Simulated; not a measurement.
# C2H4O: rigid torsion scan

The task is a rigid torsion scan, for C2H4O. SMILES: CC=O.

Program: the Python package of the program. Level of theory: PBE0/6-31G*. These are calculated values, not measurements.

**What was measured.**

Acetaldehyde has been measured as a gas and as a molecule held in cold ices. Rotational constants have been determined for the doubly deuterated species CHD₂CHO in its ground vibrational state, by millimetre and submillimetre spectroscopy of low-pressure gas at room temperature. For the Out configuration, of $C_1$ symmetry, $A = 45141.6390(39)$, $B = 9176.20044(90)$ and $C = 8187.14615(81)$ MHz; for the higher-energy In configuration, of $C_s$ symmetry, $A = 47940.4115(57)$, $B = 8778.6906(14)$ and $C = 8175.0645(13)$ MHz [1].

In the singly deuterated species CH₂DCHO, the Out configuration lies above the In configuration by $15.55866(4)$ cm$^{-1}$, a value quoted from earlier work [1]. This is purely a difference in zero-point energy: a static calculation gives the two configurations the same energy.

The infrared bands come from ices, so the surroundings may shift them from their gas-phase positions. The C=O stretch lies at $1732.2$ cm$^{-1}$ in CO ice at 15 K [2], and at $1728$ cm$^{-1}$ for acetaldehyde formed in ultraviolet-irradiated CO:CH₄ ice, where a contribution from formaldehyde was assumed to be absent because none was seen on desorption [4]. In CH₃CH¹⁸O, formed in a reactive ice at 10 K, it lies at $1677$ cm$^{-1}$ [3], mainly because of the heavier oxygen.

The band of the symmetric CH₃ deformation mixed with CH wagging is at $1349.4$ cm$^{-1}$ in CO ice at 15 K [2]. In CH₃CH¹⁸O the CH₃ deformation is at $1351$ cm$^{-1}$ and the C–C stretch at $1133$ cm$^{-1}$, both within 1 cm$^{-1}$ of their positions in the main isotopologue [3].

In photoionisation mass spectrometry of the gas formed during CO₂ hydrogenation over activated CuFeO₂, the signal at $m/z = 44$ has an inflection at a photon energy of $10.25$ eV, assigned to acetaldehyde after other species of that mass were excluded [5]. The inflection served to identify the molecule and is not a precise ionisation energy.

Sources

[1] "Millimetre and sub-millimetre spectroscopy of doubly deuterated acetaldehyde (CHD2CHO) and first detection towards IRAS 16293-2422" (2023, arXiv:2301.06315)
[2] "Infrared spectra of complex organic molecules in astronomically relevant ice matrices. I. Acetaldehyde, ethanol, and dimethyl ether" (2017, arXiv:1712.04796)
[3] "Formation of complex molecules in translucent clouds: Acetaldehyde, vinyl alcohol, ketene, and ethanol via nonenergetic processing of C2H2 ice" (2020, arXiv:2002.06971)
[4] "Formation of NH2CHO and CH3CHO upon UV photoprocessing of interstellar ice analogs" (2020, arXiv:2004.01151)
[5] "Ambient-pressure hydrogenation of CO2 into long-chain olefins" (2022, doi:10.1038/s41467-022-29971-5)

Compared below:

A printed reference work, data compilation reports, for the gas of C2H4O: rotational constant 0.339 cm⁻¹.

How close the calculation comes is told below.

**1. Starting point**

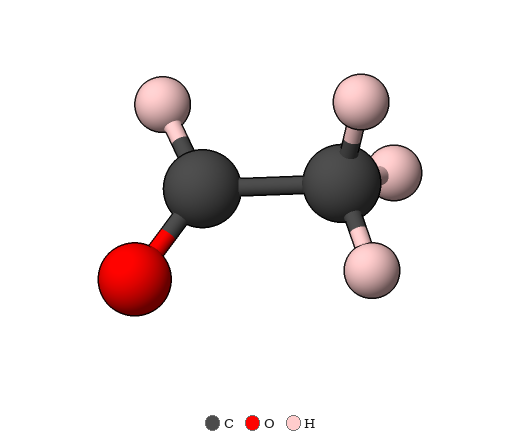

The starting structure, viewed from a chosen angle; carbon dark grey, oxygen red, hydrogen pink.

The script holds or builds the structure itself.

**2. The script**

The input, torsion_c2h4o.py:

```python
"""Energy of C2H4O as one group turns about a bond."""

import dft as az
from ase import Atoms

atoms = Atoms(["C", "C", "O", "H", "H", "H", "H"], positions=[
    [-0.6262, -0.0208, -0.1759],
    [0.814, 0.033, 0.2312],
    [1.6034, -0.8874, 0.0468],
    [-0.8279, 0.7863, -0.884],
    [-1.2531, 0.1022, 0.7103],
    [-0.8471, -0.9817, -0.647],
    [1.1369, 0.9684, 0.7186],
])

# start the scan from a relaxed geometry
first = (
    az.Crystal.molecule_from_ase(atoms).calculation()
    .basis(gaussian="6-31G*")
    .functional("PBE0")
    .relax(force_tolerance=0.02, max_steps=80)
)
atoms.positions = first.run(threads=1).report["positions_ang"]

start = atoms.get_dihedral(3, 0, 1, 2)
energies = {}
for turn in range(0, 360, 30):
    turned = atoms.copy()
    turned.set_dihedral(3, 0, 1, 2, start + turn, indices=[1, 2, 6])
    base = (
        az.Crystal.molecule_from_ase(turned).calculation()
        .basis(gaussian="6-31G*")
        .functional("PBE0")
    )
    energies[round((start + turn) % 360)] = base.run(threads=1).report["free_energy_ev"]
floor = min(energies.values())
print("dihedral H3-C0-C1-O2 (deg)   E - E(min) (kcal/mol)")
for angle, e in sorted(energies.items()):
    print(f"{angle:8d} {23.060548 * (e - floor):14.3f}  " + "#" * int(30 * (e - floor) / max(max(energies.values()) - floor, 1e-9)))
```

**3. The calls as engine input**

The engine receives this input (first run):

```yaml
crystal:
  periodic: [false, false, false]
  atoms:
    - { symbol: C, position_ang: [-0.6262, -0.0208, -0.1759] }
    - { symbol: C, position_ang: [0.814, 0.033, 0.2312] }
    - { symbol: O, position_ang: [1.6034, -0.8874, 0.0468] }
    - { symbol: H, position_ang: [-0.8279, 0.7863, -0.884] }
    - { symbol: H, position_ang: [-1.2531, 0.1022, 0.7103] }
    - { symbol: H, position_ang: [-0.8471, -0.9817, -0.647] }
    - { symbol: H, position_ang: [1.1369, 0.9684, 0.7186] }
basis:
  gaussian:
    orbitals: "6-31G*"
hamiltonian:
  xc: pbe0
relax:
  f_tol: 0.02
  max_steps: 80
```

**4. Launch**

The run is started by

```
python torsion_c2h4o.py
```

The program printed:

```text
dihedral H3-C0-C1-O2 (deg)   E - E(min) (kcal/mol)
      29          0.710  ##############
      59          1.215  #########################
      89          0.710  ##############
     119          0.291  ######
     149          0.959  ####################
     179          1.433  ##############################
     209          0.669  ##############
     239          0.000
     269          0.669  ##############
     299          1.433  #############################
     329          0.959  ####################
     359          0.291  ######
```

Run time: 16 s. Hardware: 1 thread of Arm Neoverse V1, shared host; peak memory 0.18 GiB.

**5. The relaxation of run 0, step by step**

Step by step:

| step | energy from step 1 (eV) | largest force component (eV/Å) |
| --- | --- | --- |
| 1 | 0.0000 | 1.5519 |
| 2 | -0.0238 | 0.3941 |
| 3 | -0.0255 | 0.0127 |

Step 1 is the start.

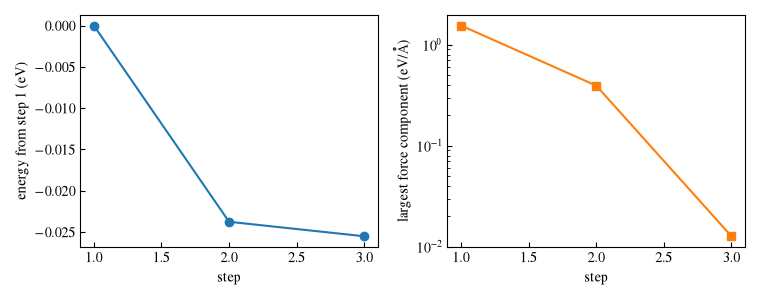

Energy and largest force along the relaxation.

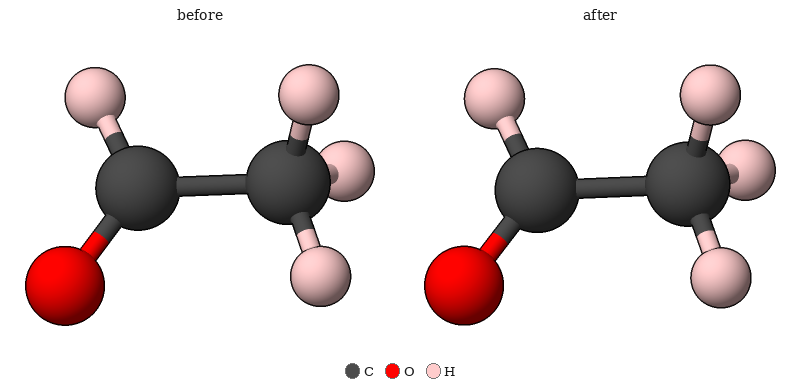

Before and after, at one scale. The change is too small to see at this scale.

Before: Bond lengths: C1–C2 1.498 Å, C2–O3 1.226 Å, C1–H4 1.092 Å, C1–H5 1.092 Å, C1–H6 1.093 Å, C2–H7 1.103 Å. Angles: C1–C2–O3 123.4°, C1–C2–H7 115.6°, O3–C2–H7 121.0°, C2–C1–H4 109.1°, C2–C1–H5 109.1°, C2–C1–H6 110.1°, H4–C1–H5 109.7°, H4–C1–H6 109.4°, H5–C1–H6 109.4°.

After: Bond lengths: C1–C2 1.501 Å, C2–O3 1.207 Å, C1–H4 1.097 Å, C1–H5 1.097 Å, C1–H6 1.092 Å, C2–H7 1.113 Å. Angles: C1–C2–O3 124.5°, C1–C2–H7 115.1°, O3–C2–H7 120.4°, C2–C1–H4 110.0°, C2–C1–H5 110.0°, C2–C1–H6 110.3°, H4–C1–H5 106.6°, H4–C1–H6 110.0°, H5–C1–H6 110.0°.

Run 0 is this relaxation; the runs after it count from 1.

**6. The runs side by side**

One row for each of the 12 runs:

| run | turn (°) | energy from run 1 (eV) | SCF cycles | CPU time (s) |
| --- | --- | --- | --- | --- |
| 1 | 0 | 0.0000 | 15 | 0.89 |
| 2 | 30 | 0.0290 | 15 | 0.89 |
| 3 | 60 | 0.0621 | 15 | 0.89 |
| 4 | 90 | 0.0416 | 15 | 0.89 |
| 5 | 120 | 0.0126 | 15 | 0.89 |
| 6 | 150 | 0.0308 | 15 | 0.9 |
| 7 | 180 | 0.0527 | 15 | 0.91 |
| 8 | 210 | 0.0308 | 15 | 0.9 |
| 9 | 240 | 0.0126 | 15 | 0.89 |
| 10 | 270 | 0.0416 | 15 | 0.89 |
| 11 | 300 | 0.0621 | 15 | 0.89 |
| 12 | 330 | 0.0290 | 15 | 0.89 |

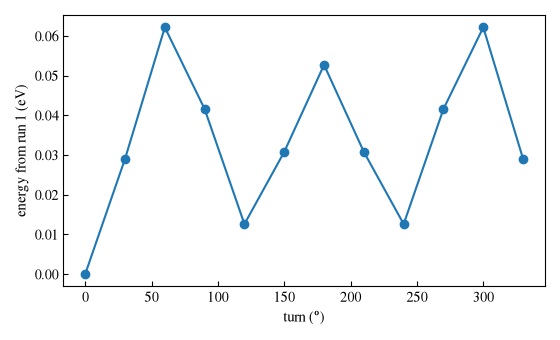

Energy against turn; lines join the points.

**7. Outcome**

| quantity | value |
| --- | --- |
| runs compared | 12 |
| range of energy | 0.062 eV |
| lowest point, turn (°) | 0 |

In words: The lowest point lies at a turn of 0°, the highest 0.062 eV (6.0 kJ/mol) above it at 300°. The grid can miss the true lowest and highest points, and the rest of the molecule is held rigid. The relaxed geometry gives a rotational constant B of 0.33926 cm⁻¹ for the commonest isotopes; measured is 0.339 cm⁻¹ (a printed reference work, data compilation), a miss of +0.1 %. Ground-state constants hold zero-point motion. Run 0: The relaxation took 2 moves; the largest shift is 0.021 Å. The scan is rigid and the energies are electronic, in a modest basis. With rigid groups the curve can differ much from the relaxed path, the start wasn't checked as a minimum of this torsion, and equivalent turns needn't return to the same energy.
